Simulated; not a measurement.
# AlN: relaxing cell and atoms

Aim: for AlN, one run (relaxing cell and atoms).

The COD entry's cell or inner coordinates are ideal or old and differ from later refinements, so a difference from it is no clean test against experiment.

Computed with an electronic-structure code (DFT LDA, scalar-relativistic, plane waves, PAW, unless a step's input says otherwise).

**What was measured.**

A printed reference work, monograph reports, for a bulk crystal of AlN: lattice constant a 3.11197 ± 0.00002 Å.

From “Self-assembly of well-separated AlN nanowires directly on sputtered metallic TiN films”, 2019, arxiv:1910.07391, for a bulk crystal of AlN: lattice constant c 4.9808 Å.

The results are compared with them further down.

## Step 1: The structure to begin with

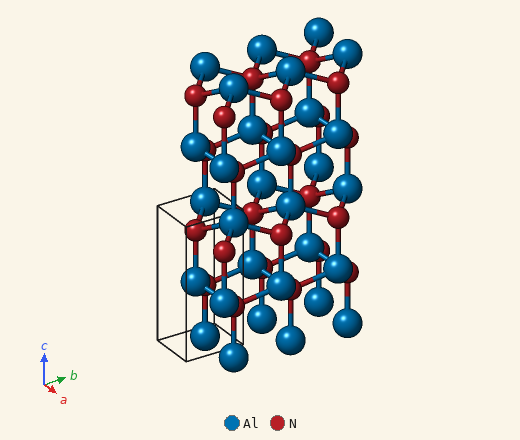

The starting structure, seen slightly off an axis (aluminium blue, nitrogen red). 2×3×2 cells are drawn. Atoms on the faces are drawn again on the opposite ones.

Coordinates:

```cif
data_structure
_symmetry_space_group_name_H-M 'P 1'
_symmetry_Int_Tables_number 1
_cell_length_a 3.1130
_cell_length_b 3.1130
_cell_length_c 4.9810
_cell_angle_alpha 90.000
_cell_angle_beta 90.000
_cell_angle_gamma 120.000
_cell_volume 41.80
loop_
_atom_site_label
_atom_site_type_symbol
_atom_site_fract_x
_atom_site_fract_y
_atom_site_fract_z
_atom_site_occupancy
Al1 Al 0.33333 0.66667 0.00000 1
Al2 Al 0.66667 0.33333 0.50000 1
N1 N 0.33333 0.66667 0.38000 1
N2 N 0.66667 0.33333 0.88000 1
```

The structure rests on an entry of the Crystallography Open Database; cell or positions may have been set otherwise for this series.

## Step 2: Relaxing cell and atoms: AlN, no spin

The input, input.yaml:

```yaml
crystal:
  lattice:
    - [3.113, 0.0, 0.0]
    - [-1.5565, 2.695937082, 0.0]
    - [0.0, 0.0, 4.981]
  atoms:
    - { symbol: Al, position: [0.3333333333, 0.6666666667, 0.0] }
    - { symbol: Al, position: [0.6666666667, 0.3333333333, 0.5] }
    - { symbol: "N", position: [0.3333333333, 0.6666666667, 0.38] }
    - { symbol: "N", position: [0.6666666667, 0.3333333333, 0.88] }
scf:
  occupations: { method: gaussian, width: 0.02 }
output:
  forces: true
  stress: true
  eigenvalues: true
  write_density: true
  write_potential: true
  elf: true
  volumetric_format: npy
kpoints:
  mp_grid: { grid: [18, 18, 10] }
hamiltonian:
  xc: lda
relax:
  f_tol: 0.01
  adjacent_minimum: "off"
  cell: { stress_tol: 0.05 }
```

Launch:

```sh
dft run input.yaml --threads 2 --pin off --max-ram 6144MiB --backend cpu --events-out ev --progress --plain --runs-dir out
```

The program printed:

```text
Warning: RAYON_NUM_THREADS=2 ignored (pool sized by the plan → 2); use --threads N
Engine: dft, x86_64-unknown-linux-gnu
Pseudopotentials: kind: paw
Pseudopotential: Al, paw, valence charge 3, recommended cutoff 420 eV (normal), Al.paw
Pseudopotential: N, paw, valence charge 5, recommended cutoff 420 eV (normal), N.paw
Functional definition: SPW92
  exchange = slater_x
  correlation = pw_c
Crystal: 4 atoms, lattice volume = 41.803 Å³
Basis set: ecut = 420 eV, 809 PW (Γ)
Bands: 12, of which v1, the nominal top of the filled ones, is band 8 counted from 1 (7 counted from 0)
Symmetry: 12 space group operations
Space group: P63mc (ITA 186), of the structure as read, at distance tolerance 3.5e-5 Å
k-points: 222 of 3240 (time reversal used)
Non-local potential: Al, projectors of the file, l = 0: 2, l = 1: 2, l = 2: 1
Non-local potential: N, projectors of the file, l = 0: 2, l = 1: 2, l = 2: 1
PAW form: soft (Blöchl's): semilocal exchange-correlation on the pseudo side does not see the compensation charge
PAW frozen core: Al, regenerated for the run's functional, and the local potential with it (the file was generated under x = pbe(κ = 0.804, μ = 0.2195149727645171), c = pbe(β = 0.06672455060314922))
PAW frozen core: N, regenerated for the run's functional, and the local potential with it (the file was generated under x = pbe(κ = 0.804, μ = 0.2195149727645171), c = pbe(β = 0.06672455060314922))
PAW one-centre angular grid: Al, 110 points (default); XC on 64 Gauss nodes
PAW one-centre angular grid: N, 110 points (default); XC on 64 Gauss nodes
Initial density: superposition of atomic densities (neutral atoms: chi_scale 0, normalization atom), corrected by the library's trained network
Initial wavefunctions: pseudopotential atomic-orbital guess
Functional: x = slater, c = lda
SCF iter   1: F=—  HF=-1779.711634 eV  |F-HF|=—  |Δ(HF+E_count)|=         —  Δρ=9.31e-3  dr2=4.18e-2  ethr=1.77e-3  ⟨swp⟩=6.2  Hψ=18371  notcnv=0
preconditioner: auto → none  [insulator: Δε(μ)=4.162 eV  Ē_g=12.893 eV  σ=0.020 eV  W_gap=1.00  n_scr=2 (ndim 8)  ℏωp=23.0 eV  f_vac=0.000  D(μ)=0.00/eV (n_scr^D=0)  ε∞_Penn≈4.2]
SCF iter   2: F=—  HF=-1779.699351 eV  |F-HF|=—  |Δ(HF+E_count)|=   1.23e-2  Δρ=2.49e-3  dr2=1.39e-3  ethr=2.61e-4  ⟨swp⟩=3.0  Hψ=6383  notcnv=0
SCF iter   3: F=—  HF=-1779.698817 eV  |F-HF|=—  |Δ(HF+E_count)|=   5.34e-4  Δρ=8.48e-4  dr2=1.32e-4  ethr=8.72e-6  ⟨swp⟩=1.5  Hψ=3112  notcnv=0
SCF iter   4: F=—  HF=-1779.698760 eV  |F-HF|=—  |Δ(HF+E_count)|=   5.77e-5  Δρ=2.48e-5  dr2=1.21e-7  ethr=8.26e-7  ⟨swp⟩=2.0  Hψ=4207  notcnv=0
SCF iter   5: F=—  HF=-1779.698760 eV  |F-HF|=—  |Δ(HF+E_count)|=   1.46e-7  Δρ=5.40e-6  dr2=7.75e-9  ethr=7.57e-10  ⟨swp⟩=2.0  Hψ=4435  notcnv=0
SCF iter   6: F=-1779.698760 eV  HF=-1779.698760 eV  |F-HF|=7.05e-12  |Δ(HF+E_count)|=   2.24e-9  Δρ=5.62e-7  dr2=6.98e-11  ethr=4.84e-11  ⟨swp⟩=4.4  Hψ=13118  notcnv=0
SCF 1 converged in 6 iterations: F = -1779.698760 eV  dr2 = 6.98e-11
relax step   1: F+E_penalty+E_count = -1779.69875971 eV  Δ(F+E_penalty+E_count) = +0.000e0 eV  max|allowed force component| = 1.166e-1 eV/Å  Δτ_max = 0.0000 Å  P = -4.650 GPa  Ω = 41.803 Å³  (6 SCF iters, dr2 threshold 1.00e-7 eV, accepted)
Crystal: 4 atoms, lattice volume = 41.322 Å³
Basis set: ecut = 420 eV, 785 PW (Γ)
Initial density: handed on by an earlier stage of this run
Initial wavefunctions: those handed on with the density
iter 1 solved again at ethr=2.17e-5 eV; its pass at ethr=3.10e-3 eV (dr2=3.48e-3 eV) is discarded
SCF iter   1: F=—  HF=-1779.712924 eV  |F-HF|=—  |Δ(HF+E_count)|=         —  Δρ=2.78e-3  dr2=3.59e-3  ethr=2.17e-5  ⟨swp⟩=1.0  Hψ=17066  notcnv=0
preconditioner: auto → none  [insulator: Δε(μ)=4.357 eV  Ē_g=13.074 eV  σ=0.020 eV  W_gap=1.00  n_scr=2 (ndim 8)  ℏωp=23.1 eV  f_vac=0.000  D(μ)=0.00/eV (n_scr^D=0)  ε∞_Penn≈4.1]
SCF iter   2: F=—  HF=-1779.711814 eV  |F-HF|=—  |Δ(HF+E_count)|=   1.11e-3  Δρ=4.40e-4  dr2=8.07e-5  ethr=2.17e-5  ⟨swp⟩=2.1  Hψ=4789  notcnv=0
SCF iter   3: F=—  HF=-1779.711775 eV  |F-HF|=—  |Δ(HF+E_count)|=   3.89e-5  Δρ=1.63e-4  dr2=7.57e-6  ethr=5.04e-7  ⟨swp⟩=2.0  Hψ=4050  notcnv=0
iter 4 did not close the SCF: its close was put off for the readings that it lacked (scf_convergence_deferred on its scf_iter line)
SCF iter   4: F=-1779.711770 eV  HF=-1779.711770 eV  |F-HF|=7.10e-9  |Δ(HF+E_count)|=   4.86e-6  Δρ=9.29e-6  dr2=2.05e-8  ethr=4.73e-8  ⟨swp⟩=2.0  Hψ=4094  notcnv=0
iter 5 did not close the SCF: its close was put off for the readings that it lacked (scf_convergence_deferred on its scf_iter line)
SCF iter   5: F=-1779.711770 eV  HF=-1779.711770 eV  |F-HF|=9.16e-11  |Δ(HF+E_count)|=   2.52e-9  Δρ=1.37e-6  dr2=4.18e-10  ethr=1.28e-10  ⟨swp⟩=2.3  Hψ=4469  notcnv=0
SCF iter   6: F=-1779.711770 eV  HF=-1779.711770 eV  |F-HF|=1.36e-12  |Δ(HF+E_count)|=  2.71e-11  Δρ=1.48e-7  dr2=5.18e-12  ethr=2.61e-12  ⟨swp⟩=3.5  Hψ=12027  notcnv=0
SCF 2 converged in 6 iterations: F = -1779.711770 eV  dr2 = 5.18e-12
relax step   2: F+E_penalty+E_count = -1779.71177004 eV  Δ(F+E_penalty+E_count) = -1.301e-2 eV  max|allowed force component| = 9.094e-2 eV/Å  Δτ_max = 0.0011 Å  P = -2.302 GPa  Ω = 41.322 Å³  energy of the carried Pulay correction = +1.986e-3 eV  (6 SCF iters, dr2 threshold 4.00e-7 eV, accepted)
Crystal: 4 atoms, lattice volume = 40.849 Å³
iter 1 solved again at ethr=2.22e-5 eV; its pass at ethr=3.10e-3 eV (dr2=3.56e-3 eV) is discarded
SCF iter   1: F=—  HF=-1779.718804 eV  |F-HF|=—  |Δ(HF+E_count)|=         —  Δρ=2.85e-3  dr2=3.68e-3  ethr=2.22e-5  ⟨swp⟩=1.0  Hψ=17104  notcnv=0
preconditioner: auto → none  [insulator: Δε(μ)=4.447 eV  Ē_g=13.164 eV  σ=0.020 eV  W_gap=1.00  n_scr=2 (ndim 8)  ℏωp=23.2 eV  f_vac=0.000  D(μ)=0.00/eV (n_scr^D=0)  ε∞_Penn≈4.1]
SCF iter   2: F=—  HF=-1779.717648 eV  |F-HF|=—  |Δ(HF+E_count)|=   1.16e-3  Δρ=4.70e-4  dr2=8.77e-5  ethr=2.22e-5  ⟨swp⟩=2.1  Hψ=4795  notcnv=0
SCF iter   3: F=—  HF=-1779.717606 eV  |F-HF|=—  |Δ(HF+E_count)|=   4.24e-5  Δρ=1.68e-4  dr2=7.77e-6  ethr=5.48e-7  ⟨swp⟩=2.0  Hψ=4069  notcnv=0
iter 4 did not close the SCF: its close was put off for the readings that it lacked (scf_convergence_deferred on its scf_iter line)
SCF iter   4: F=-1779.717601 eV  HF=-1779.717601 eV  |F-HF|=1.28e-8  |Δ(HF+E_count)|=   4.93e-6  Δρ=1.18e-5  dr2=3.09e-8  ethr=4.86e-8  ⟨swp⟩=2.0  Hψ=4212  notcnv=0
iter 5 did not close the SCF: its close was put off for the readings that it lacked (scf_convergence_deferred on its scf_iter line)
SCF iter   5: F=-1779.717601 eV  HF=-1779.717601 eV  |F-HF|=1.16e-10  |Δ(HF+E_count)|=   5.83e-9  Δρ=2.11e-6  dr2=9.16e-10  ethr=1.93e-10  ⟨swp⟩=2.1  Hψ=4442  notcnv=0
SCF iter   6: F=-1779.717601 eV  HF=-1779.717601 eV  |F-HF|=1.59e-12  |Δ(HF+E_count)|=  2.52e-11  Δρ=1.47e-7  dr2=5.17e-12  ethr=5.72e-12  ⟨swp⟩=3.9  Hψ=12161  notcnv=0
SCF 3 converged in 6 iterations: F = -1779.717601 eV  dr2 = 5.17e-12
relax step   3: F+E_penalty+E_count = -1779.71760093 eV  Δ(F+E_penalty+E_count) = -5.831e-3 eV  max|allowed force component| = 3.092e-2 eV/Å  Δτ_max = 0.0023 Å  P = +0.132 GPa  Ω = 40.849 Å³  energy of the carried Pulay correction = +3.965e-3 eV  (6 SCF iters, dr2 threshold 4.00e-7 eV, accepted)
[... 13 lines left out ...]
relax step   4: F+E_penalty+E_count = -1779.71762918 eV  Δ(F+E_penalty+E_count) = -2.825e-5 eV  max|allowed force component| = 6.826e-3 eV/Å  Δτ_max = 0.0016 Å  P = +0.040 GPa  Ω = 40.862 Å³  energy of the carried Pulay correction = +3.911e-3 eV  (6 SCF iters, dr2 threshold 1.04e-7 eV, accepted)
[... 13 lines left out ...]
relax step   5: F+E_penalty+E_count = -1779.71760493 eV  Δ(F+E_penalty+E_count) = +2.424e-5 eV  max|allowed force component| = 3.700e-4 eV/Å  Δτ_max = 0.0000 Å  P = -0.002 GPa  Ω = 40.871 Å³  energy of the carried Pulay correction = +3.873e-3 eV  (6 SCF iters, dr2 threshold 1.11e-7 eV, accepted)
[... 11 lines left out ...]
relax step   6: F+E_penalty+E_count = -1779.71415891 eV  Δ(F+E_penalty+E_count) = +3.446e-3 eV  max|allowed force component| = 3.103e-4 eV/Å  Δτ_max = 0.0000 Å  P = -0.148 GPa  Ω = 40.871 Å³  stress off target by 1.59e-1 GPa  SCF on the basis re-selected at this cell (its energy is not comparable with the rows above)  (6 SCF iters)
[... 14 lines left out ...]
relax step   7: F+E_penalty+E_count = -1779.71428794 eV  Δ(F+E_penalty+E_count) = -1.290e-4 eV  max|allowed force component| = 4.947e-6 eV/Å  Δτ_max = 0.0000 Å  P = -0.003 GPa  Ω = 40.843 Å³  energy of the carried Pulay correction = +1.158e-4 eV  (6 SCF iters, accepted)
iter 1 solved again at ethr=5.06e-9 eV; its pass at ethr=3.10e-3 eV (dr2=8.09e-7 eV) is discarded
SCF iter   1: F=—  HF=-1779.714157 eV  |F-HF|=—  |Δ(HF+E_count)|=         —  Δρ=5.49e-6  dr2=1.85e-9  ethr=5.06e-9  ⟨swp⟩=3.2  Hψ=26370  notcnv=0
preconditioner: auto → none  [insulator: Δε(μ)=4.416 eV  Ē_g=13.145 eV  σ=0.020 eV  W_gap=1.00  n_scr=2 (ndim 8)  ℏωp=23.2 eV  f_vac=0.000  D(μ)=0.00/eV (n_scr^D=0)  ε∞_Penn≈4.1]
SCF iter   2: F=—  HF=-1779.714157 eV  |F-HF|=—  |Δ(HF+E_count)|=  1.11e-10  Δρ=2.56e-6  dr2=3.21e-10  ethr=1.15e-11  ⟨swp⟩=2.3  Hψ=4248  notcnv=0
iter 3 did not close the SCF: its close was put off for the readings that it lacked (scf_convergence_deferred on its scf_iter line)
SCF iter   3: F=-1779.714157 eV  HF=-1779.714157 eV  |F-HF|=4.55e-13  |Δ(HF+E_count)|=  2.14e-10  Δρ=4.76e-7  dr2=1.58e-11  ethr=2.01e-12  ⟨swp⟩=1.6  Hψ=3402  notcnv=0
iter 4 did not close the SCF: its close was put off for the readings that it lacked (scf_convergence_deferred on its scf_iter line)
SCF iter   4: F=-1779.714157 eV  HF=-1779.714157 eV  |F-HF|=4.55e-13  |Δ(HF+E_count)|=  6.59e-12  Δρ=3.41e-8  dr2=1.67e-13  ethr=1.00e-12  ⟨swp⟩=1.0  Hψ=2664  notcnv=0
iter 5 did not close the SCF: its close was put off for the readings that it lacked (scf_convergence_deferred on its scf_iter line)
SCF iter   5: F=-1779.714157 eV  HF=-1779.714157 eV  |F-HF|=2.27e-13  |Δ(HF+E_count)|=    0.00e0  Δρ=2.77e-9  dr2=3.03e-15  ethr=1.00e-12  ⟨swp⟩=1.0  Hψ=2664  notcnv=0
iter 6 did not close the SCF: its close was put off for the readings that it lacked (scf_convergence_deferred on its scf_iter line)
SCF iter   6: F=-1779.714157 eV  HF=-1779.714157 eV  |F-HF|=0.00e0  |Δ(HF+E_count)|=    0.00e0  Δρ=1.40e-9  dr2=6.94e-16  ethr=1.00e-12  ⟨swp⟩=1.0  Hψ=2664  notcnv=0
SCF iter   7: F=-1779.714157 eV  HF=-1779.714157 eV  |F-HF|=4.55e-13  |Δ(HF+E_count)|=    0.00e0  Δρ=4.62e-10  dr2=7.36e-17  ethr=1.00e-12  ⟨swp⟩=2.0  Hψ=7346  notcnv=0
SCF 8 converged in 7 iterations: F = -1779.714157 eV  dr2 = 7.36e-17
relax step   8: F+E_penalty+E_count = -1779.71415692 eV  Δ(F+E_penalty+E_count) = +1.310e-4 eV  max|allowed force component| = 4.400e-6 eV/Å  Δτ_max = 0.0000 Å  P = -0.005 GPa  Ω = 40.843 Å³  stress off target by 6.35e-3 GPa  SCF on the basis re-selected at this cell (its energy is not comparable with the rows above)  (7 SCF iters)
basis re-selected at this cell: Δ(F+E_penalty+E_count) = +1.310e-4 eV, ΔP = -0.003 GPa vs the last step (what re-selecting the basis moved, of the pressure what is left beyond the Pulay correction that the steps carried, after the strain that the cell walked since its last selection, with what the two solves' SCF thresholds leave and, on support functions, any second-order correction that the steps lacked; it is no measure of the basis error at this ecutwfc). This SCF's stress stands 6.35e-3 GPa from its target on what of the cell is left free (relax.cell.stress_tol is 5.00e-2 GPa) and its largest allowed force component is 4.40e-6 eV/Å (relax.f_tol is 1.00e-2 eV/Å): within both
SCF converged after 7 iterations
Free energy (F): -1779.714157 eV
Harris-Foulkes:  -1779.714157 eV  (|F-HF|=4.55e-13)
Internal energy: -1779.714157 eV  (E = F + TS)
E sigma→0 (E₀):  -1779.714157 eV
Fermi energy:    9.310101 eV
--- Per-component energies (eV) ---
  E_band       = 29.472149
  E_kinetic    = 319.539393
  E_local      = -445.260574  (includes V_loc(G=0)·N_el)
  E_nonlocal   = 115.276381
  E_hartree    = 152.625457
  E_xc         = -201.678070
  E_vxc        = -215.783900  (∫ρ·V_xc dr)
  E_paw        = -1124.218875  (= ΣΔE_a)
  E_vpaw       = -49.550249  (= ΣTr[D̂ρ^β])
  E_aug_tail   = 0.000182  (compensation charges beyond the density's cutoff)
  E_ewald      = -596.269573
  E_core_change = 0.271521  (= ΣΔE_core)
  E_smearing   = -0.000000  (= −TS)
  E_closure    = -0.000000  (closes the sum)
  Σ components = -1779.714157   (vs F -1779.714157, Δ=0.00e0)
--- Forces (eV/Å), atoms counted from 1 ---
  atom   1  Al     0.00000000    -0.00000000     0.00000480
  atom   2  Al     0.00000000     0.00000000     0.00000480
  atom   3  N      0.00000000     0.00000000    -0.00000400
  atom   4  N     -0.00000000    -0.00000000    -0.00000400
  max |Σ_I F_I| component: 1.60e-6 eV/Å
--- Stress (GPa, compression-positive) ---
       -0.005047      -0.000000      -0.000000
        0.000000      -0.005047       0.000000
       -0.000000       0.000000      -0.006348
  P = ⅓ Tr σ = -0.0055 GPa (-0.055 kbar)
--- Band table (eV; the first three rows and the last of 222) ---
  k-point 0: bands = ["-8.0627", "-5.7761", "0.9635", "6.2152", "6.2152", "6.8737", "6.8737", "7.1019", "11.5183", "13.8381", "17.7583", "18.2127"]
  k-point 1: bands = ["-8.0225", "-5.8616", "1.1091", "6.2304", "6.2304", "6.8567", "6.8567", "6.8708", "11.7063", "13.8673", "17.6890", "18.1969"]
  k-point 2: bands = ["-7.9031", "-6.0937", "1.5189", "6.2742", "6.2742", "6.2775", "6.8070", "6.8070", "12.1688", "13.9383", "17.5134", "18.1768"]
  k-point 221: bands = ["-5.3498", "-5.3498", "2.1602", "2.1602", "3.1179", "3.1179", "6.2951", "6.2951", "14.4628", "14.4628", "14.9357", "14.9357"]
--- Relaxed structure (6 steps of the walk, 6 accepted, 2 SCFs on fresh bases) ---
  F+E_penalty+E_count = -1779.71415692 eV   max|allowed force component| = 4.400e-6 eV/Å   (the final SCF, on the basis selected at the relaxed cell)
  cell:  # Å, volume = 40.8428 Å³
    - [3.088765919288659, 8.968411466186893e-19, 2.303331982712591e-34]
    - [-1.5443829596443295, 2.6749497524475743, 1.84045002421113e-34]
    - [3.685479153822968e-34, 5.528218730734452e-34, 4.943279596994428]
  atoms:
    - { symbol: Al, position: [0.3333333333333333, 0.6666666666666666, -0.0009918556219396626] }
    - { symbol: Al, position: [0.6666666666666666, 0.3333333333333333, 0.4990081443780604] }
    - { symbol: N, position: [0.3333333333333333, 0.6666666666666666, 0.38099185562193966] }
    - { symbol: N, position: [0.6666666666666666, 0.3333333333333333, 0.8809918556219398] }
```

Wall time 25 s (2 threads of AMD EPYC 9R14 (Zen 4), shared host); peak memory 0.49 GiB.

The steps of the relaxation:

| step | energy from step 1 (eV/cell) | largest force component (eV/Å) | pressure (GPa) | volume (Å³) |
| --- | --- | --- | --- | --- |
| 1 | 0.0000 | 0.1166 | -4.65 | 41.80 |
| 2 | -0.0130 | 0.0909 | -2.30 | 41.32 |
| 3 | -0.0188 | 0.0309 | 0.13 | 40.85 |
| 4 | -0.0189 | 0.0068 | 0.04 | 40.86 |
| 5 | -0.0188 | 0.0004 | 0.00 | 40.87 |
| 6 | -0.0154 | 0.0003 | -0.15 | 40.87 |
| 7 | -0.0155 | 0.0000 | 0.00 | 40.84 |
| 8 | -0.0154 | 0.0000 | -0.01 | 40.84 |

Step 1 is the start. Steps 6, 8 each repeat the geometry before them on a plane-wave basis chosen anew, so the energy can jump there without any move.

|  | before | after | change |
| --- | --- | --- | --- |
| a (Å) | 3.113 | 3.089 | -0.8 % |
| b (Å) | 3.113 | 3.089 | -0.8 % |
| c (Å) | 4.981 | 4.943 | -0.8 % |
| volume (Å³/atom) | 10.45 | 10.21 | -2.3 % |
| shortest distance (Å) | 1.893 | 1.876 | -0.9 % |
| space group (0.01 Å) | P6_3mc | P6_3mc | same |

The run keeps the 12 symmetry operations of the start, so it could not have lowered the symmetry.

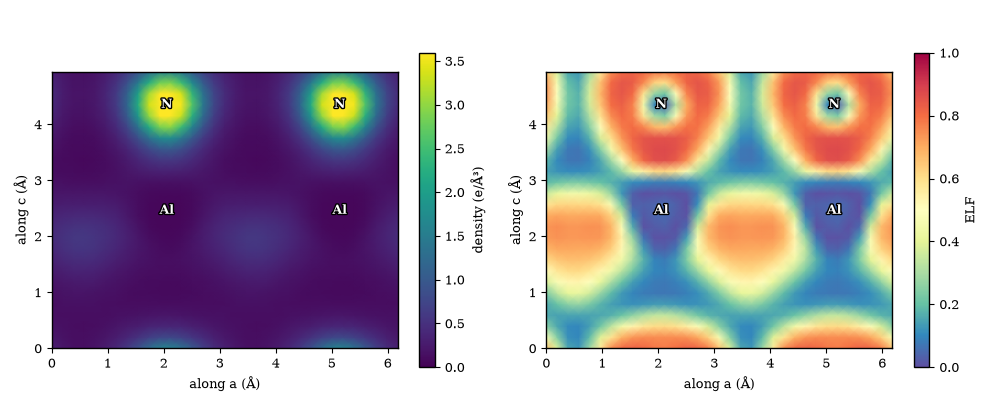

Density (left) and ELF (right) in a lattice plane of the grid's cell (edges 3.09 and 4.94 Å, at 0.333 of the third edge), which holds Al and N. Only atoms in the plane are labelled. Both are smooth fields of the valence electrons: close to the nuclei they are not physical.

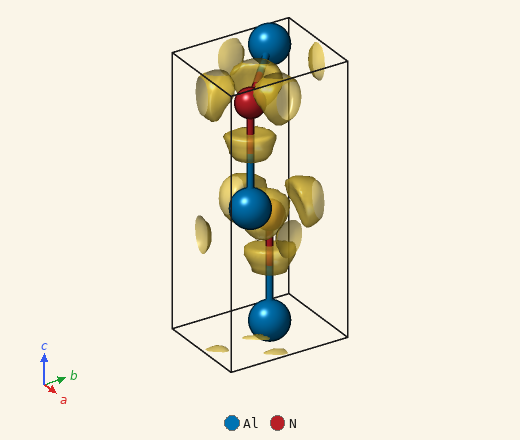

Surface of ELF = 0.83, drawn in one cell.

The highest ELF values outside the cores: 0.89 on the N–Al line, 0.8 Å from N.

## Step 3: The runs side by side

```
step  volume (Å³/atom)  pressure (GPa)  energy (eV)  gap on the mesh (eV)  time
   2             10.21             0.0    -1779.714                  4.42  25 s
```

| quantity | value |
| --- | --- |
| relaxed cell, step 2 | a = 3.089 Å, b = 3.089 Å, c = 4.943 Å, α = 90.00°, β = 90.00°, γ = 120.00° |

**Reading.** Against the measured lattice constant a of AlN, 3.11197 Å (a printed reference work, monograph), the calculated 3.089 Å is off by -0.7 %. A measured lattice constant c of AlN is 4.9808 Å (quoted in “Self-assembly of well-separated AlN nanowires directly on sputtered metallic TiN films”, 2019, arxiv:1910.07391); the calculated 4.943 Å misses it by -0.8 %. That is the cell relaxed with LDA, without thermal expansion or zero-point motion.

The gaps are Kohn-Sham values of a semilocal functional, not quasiparticle or optical gaps. Such gaps usually fall short of the measured ones.
